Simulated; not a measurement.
# The K-Ba system: small convex hull

Aim: a small convex hull, for the K-Ba system, run from a script.

Program: an electronic-structure code, driven from Python. Level of theory: DFT LDA, plane waves, PAW. These are calculated values, not measurements.

**Experimental background.**

From a printed reference work (data compilation), for a bulk crystal of K at 293.15 K: lattice constant a 5.334 Å.

The runs below try to reproduce these values; the comparison stands at the end.

## Step 1: The structure

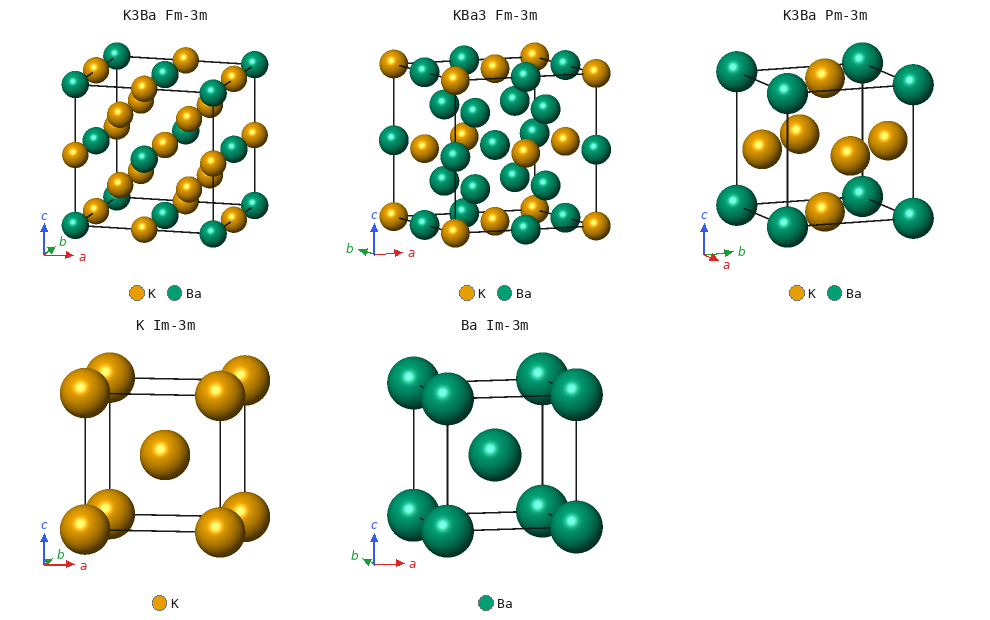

The starting structures, one conventional cell each, each at its own scale.

k3ba_k3ba_fm_3m.cif, read by the script:

```cif
data_K3Ba
_cell_length_a 7.415611
_cell_length_b 7.415611
_cell_length_c 7.415611
_cell_angle_alpha 60.00000
_cell_angle_beta 60.00000
_cell_angle_gamma 60.00000
_symmetry_space_group_name_H-M 'P 1'
_symmetry_Int_Tables_number 1
loop_
_symmetry_equiv_pos_as_xyz
'x, y, z'
loop_
_atom_site_label
_atom_site_type_symbol
_atom_site_fract_x
_atom_site_fract_y
_atom_site_fract_z
K1 K    0.250000    0.250000    0.250000
K2 K    0.750000    0.750000    0.750000
K3 K    0.500000    0.500000    0.500000
Ba4 Ba    0.000000    0.000000    0.000000
```

The script reads k3ba_kba3_fm_3m.extxyz:

```xyz
4
Lattice="0.0 5.130166 5.130166 5.130166 0.0 5.130166 5.130166 5.130166 0.0" Properties=species:S:1:pos:R:3 pbc="T T T"
K     0.00000000    0.00000000    0.00000000
Ba    2.56508300    2.56508300    2.56508300
Ba    7.69524900    7.69524900    7.69524900
Ba    5.13016600    5.13016600    5.13016600
```

The script reads k3ba_k3ba_pm_3m.cif:

```cif
data_K3Ba
_cell_length_a 6.562897
_cell_length_b 6.562897
_cell_length_c 6.562897
_cell_angle_alpha 90.00000
_cell_angle_beta 90.00000
_cell_angle_gamma 90.00000
_symmetry_space_group_name_H-M 'P 1'
_symmetry_Int_Tables_number 1
loop_
_symmetry_equiv_pos_as_xyz
'x, y, z'
loop_
_atom_site_label
_atom_site_type_symbol
_atom_site_fract_x
_atom_site_fract_y
_atom_site_fract_z
K1 K    0.000000    0.500000    0.500000
K2 K    0.500000    0.000000    0.500000
K3 K    0.500000    0.500000    0.000000
Ba4 Ba    0.000000    0.000000    0.000000
```

Input file k3ba_k.xyz:

```xyz
1
Lattice="-2.6125 2.6125 2.6125 2.6125 -2.6125 2.6125 2.6125 2.6125 -2.6125" Properties=species:S:1:pos:R:3 pbc="T T T"
K     0.00000000    0.00000000    0.00000000
```

k3ba_ba.extxyz, read by the script:

```xyz
1
Lattice="-2.5065 2.5065 2.5065 2.5065 -2.5065 2.5065 2.5065 2.5065 -2.5065" Properties=species:S:1:pos:R:3 pbc="T T T"
Ba    0.00000000    0.00000000    0.00000000
```

## Step 2: Script

k3ba_hull.py reads:

```python
"""Stability of K-Ba compounds against each other, after relaxing cells and atoms."""

from collections import Counter

import dft
from ase.io import read
import numpy as np


def solve(name, crystal):
    calc = (
        crystal.calculation()
        .basis(550)  # plane waves up to this kinetic energy
        .functional("lda")
        .kpoints(spacing=0.3)  # sampling of the Brillouin zone
        .occupations("fermi_dirac", width=0.1)
    )
    calc = calc.relax(force_tolerance=0.03, cell=True)
    return calc.run(threads=1, pin="off")


def counts(outcome):
    return Counter(site.symbol for site in outcome.lattice.sites)

def formation_energy(outcome, mu):
    n = counts(outcome)
    return (outcome.report["energy_sigma0_ev"] - sum(k * mu[element] for element, k in n.items())) / sum(n.values())


def main() -> None:
    phases = {}
    atoms = read("k3ba_k3ba_fm_3m.cif")
    k3ba_fm_3m = dft.Crystal.from_ase(atoms)
    phases["K3Ba Fm-3m"] = k3ba_fm_3m
    kba3_fm_3m = dft.Crystal.from_extxyz("k3ba_kba3_fm_3m.extxyz")
    phases["KBa3 Fm-3m"] = kba3_fm_3m
    atoms = read("k3ba_k3ba_pm_3m.cif")
    k3ba_pm_3m = dft.Crystal.from_ase(atoms)
    phases["K3Ba Pm-3m"] = k3ba_pm_3m
    k = dft.Crystal.from_extxyz("k3ba_k.xyz")
    phases["K"] = k
    ba = dft.Crystal.from_extxyz("k3ba_ba.extxyz")
    phases["Ba"] = ba

    done = {name: solve(name, crystal) for name, crystal in phases.items()}

    # energy of one atom in its reference phase
    references = {"K": "K", "Ba": "Ba"}
    mu = {element: done[name].report["energy_sigma0_ev"] / len(done[name].lattice.sites) for element, name in references.items()}
    points = sorted((counts(o)["Ba"] / len(o.lattice.sites), formation_energy(o, mu), name) for name, o in done.items())

    # lower hull by a monotone chain
    hull = []
    for x, e, _ in points:
        while len(hull) > 1 and (hull[-1][0] - hull[-2][0]) * (e - hull[-2][1]) - (hull[-1][1] - hull[-2][1]) * (x - hull[-2][0]) <= 0:
            hull.pop()
        hull.append((x, e))
    rows = [(name, x, e, e - np.interp(x, *zip(*hull))) for x, e, name in points]
    print("     phase       x(Ba)  E_form (eV/atom)  above hull (eV/atom)")
    for row in rows:
        print(f"{str(row[0]):>10}  {row[1]:10.3f}  {row[2]:16.4f}  {row[3]:20.4f}")
    print("on the hull of these phases:", ", ".join(row[0] for row in rows if row[3] < 1e-6))


if __name__ == "__main__":
    main()
```

## Step 3: Launch

Launch:

```console
> python k3ba_hull.py
```

Output:

```text
     phase       x(Ba)  E_form (eV/atom)  above hull (eV/atom)
         K       0.000            0.0000                0.0000
K3Ba Pm-3m       0.250            0.1119                0.1119
K3Ba Fm-3m       0.250            0.1221                0.1221
KBa3 Fm-3m       0.750            0.1171                0.1171
        Ba       1.000            0.0000                0.0000
on the hull of these phases: K, Ba
```

Run time: 65 s. Hardware: 1 thread of Arm Neoverse V2, shared host; peak memory 0.63 GiB.

## Step 4: Run by run

One row for each of the 5 runs:

```tsv
run	system	space group at the end	energy (eV/atom)	from the elements (meV/atom)	final volume (Å³/atom)	pressure (GPa)	SCF cycles in all	CPU time (s)
1	K3Ba (4 atoms)	Fm-3m	-2566.9472	122.1	62.72	-0.03	28	16
2	KBa3 (4 atoms)	Fm-3m	-4708.6184	117.1	56.64	-0.01	28	19
3	K3Ba (4 atoms)	Pm-3m	-2566.9575	111.9	62.08	-0.02	27	22
4	K (1 atom)	Im-3m	-1496.2363	0.0	64.77	-0.01	24	3.1
5	Ba (1 atom)	Im-3m	-5779.5686	0.0	54.31	-0.01	25	3.9
```

Energies are extrapolated to zero smearing width, as in the script. Totals carry meaning only in balanced differences at one level of theory.

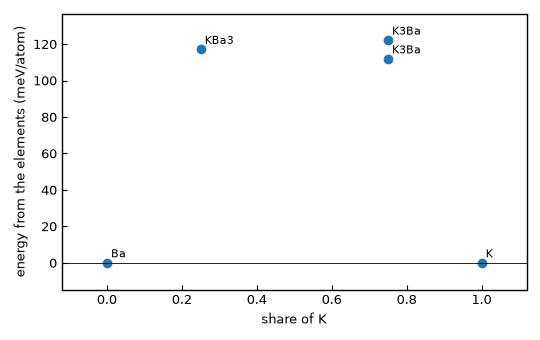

Energy from the elements against composition.

## Step 5: Path of the relaxation of run 3

The steps of the relaxation:

```
step  E - E(step 1) (eV/cell)  largest force component (eV/Å)  pressure (GPa)  volume (Å³)
   1                   0.0000                          0.0000           -0.58       282.67
   2                  -0.0196                          0.0000           -0.51       276.92
   3                  -0.0682                          0.0000            0.13       242.08
   4                  -0.0703                          0.0000           -0.02       248.32
   5                  -0.0703                          0.0000           -0.02       248.32
```

Step 1 is the start.

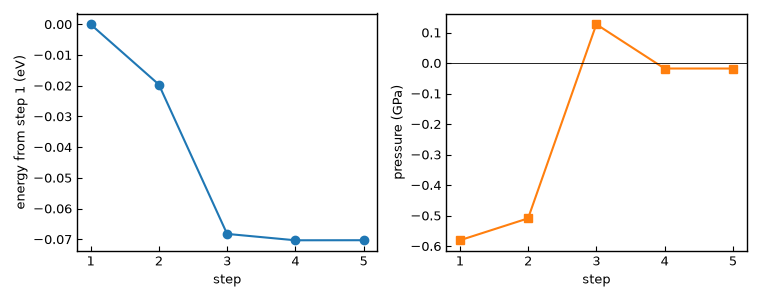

Energy and pressure along the relaxation.

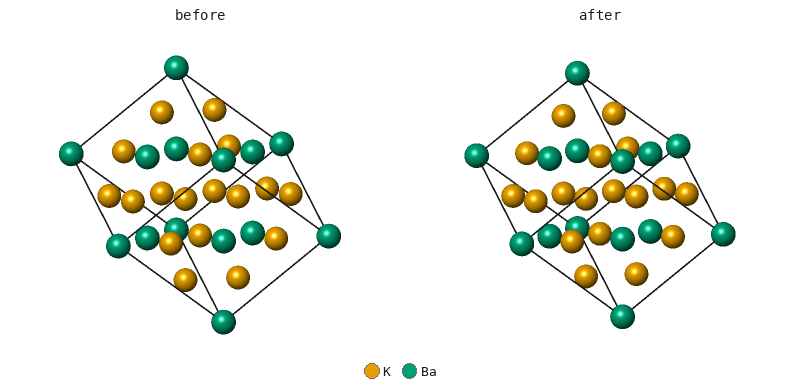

Before and after, at one scale.

|  | before | after | change |
| --- | --- | --- | --- |
| a (Å) | 6.563 | 6.285 | -4.2 % |
| b (Å) | 6.563 | 6.285 | -4.2 % |
| c (Å) | 6.563 | 6.285 | -4.2 % |
| volume (Å³/atom) | 70.67 | 62.08 | -12.2 % |
| shortest distance (Å) | 4.641 | 4.445 | -4.2 % |
| space group (0.01 Å) | Pm-3m | Pm-3m | same |

Forces and stress were held to the start's 48 operations: a distortion of lower symmetry was not tested.

## Step 6: Path of the relaxation of run 4

Relaxation path:

| step | energy from step 1 (eV/cell) | largest force component (eV/Å) | pressure (GPa) | volume (Å³) |
| --- | --- | --- | --- | --- |
| 1 | 0.0000 | 0.0000 | -0.36 | 71.32 |
| 2 | -0.0016 | 0.0000 | -0.32 | 70.57 |
| 3 | -0.0079 | 0.0000 | 0.06 | 63.75 |
| 4 | -0.0080 | 0.0000 | -0.01 | 64.77 |
| 5 | -0.0080 | 0.0000 | -0.01 | 64.77 |

Step 1 is the start.

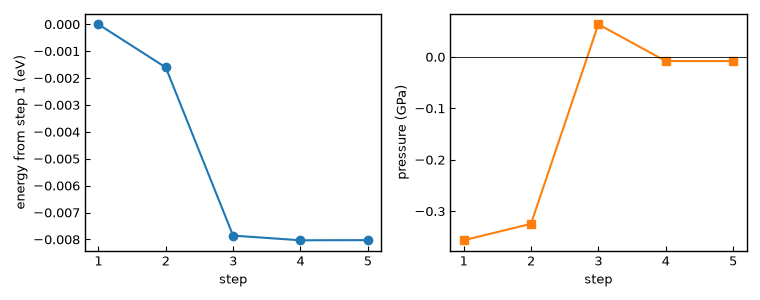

Energy and pressure along the relaxation.

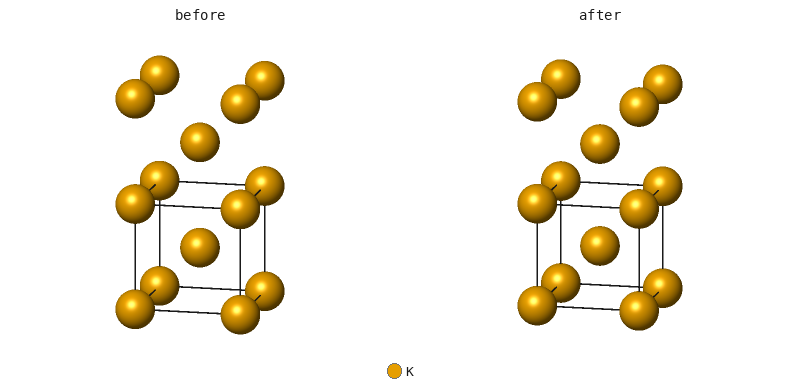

Before and after, at one scale.

Lengths and angles in the start's conventional setting:

|  | before | after | change |
| --- | --- | --- | --- |
| a (Å) | 5.225 | 5.060 | -3.2 % |
| b (Å) | 5.225 | 5.060 | -3.2 % |
| c (Å) | 5.225 | 5.060 | -3.2 % |
| volume (Å³/atom) | 71.32 | 64.77 | -9.2 % |
| shortest distance (Å) | 4.525 | 4.382 | -3.2 % |
| space group (0.01 Å) | Im-3m | Im-3m | same |

Forces and stress were held to the start's 48 operations: a distortion of lower symmetry was not tested.

## Step 7: Results

| quantity | value |
| --- | --- |
| on the hull of these phases | K, Ba |
| runs compared | 5 |
| energy of K3Ba (run 1) from the elements | 122 meV/atom |
| energy of KBa3 (run 2) from the elements | 117 meV/atom |
| energy of K3Ba (run 3) from the elements | 112 meV/atom |

Among these few phases the hull runs through K, Ba; other phases, not tried, may lie lower. No cell tried lies below the elements: the best, K3Ba, is 112 meV/atom above them. Temperature and entropy of mixing are left out. The dearest, run 3, took some 7.2 times as long as run 4. In run 3, over 3 moves the cell shrank by 12.2 % in volume, and the space group stayed Pm-3m. Against the measured lattice constant a of K, 5.334 Å (293.15 K; a printed reference work (data compilation)), the calculated 5.060 Å is off by -5.1 %. That is the cell relaxed with LDA, without thermal expansion or zero-point motion. In run 4, the volume shrank by 9.2 % over 3 moves, and the space group stayed Im-3m. What to keep in mind:
- For the metals among these phases the mesh is modest: their energies are good to some meV an atom at best.
- The cells come from databases of deposited and of computed structures, and not all need be stable phases.
- Differences under about 15 meV an atom lie within the error of mesh and functional, so such verdicts may flip; only the cells listed enter the hull.
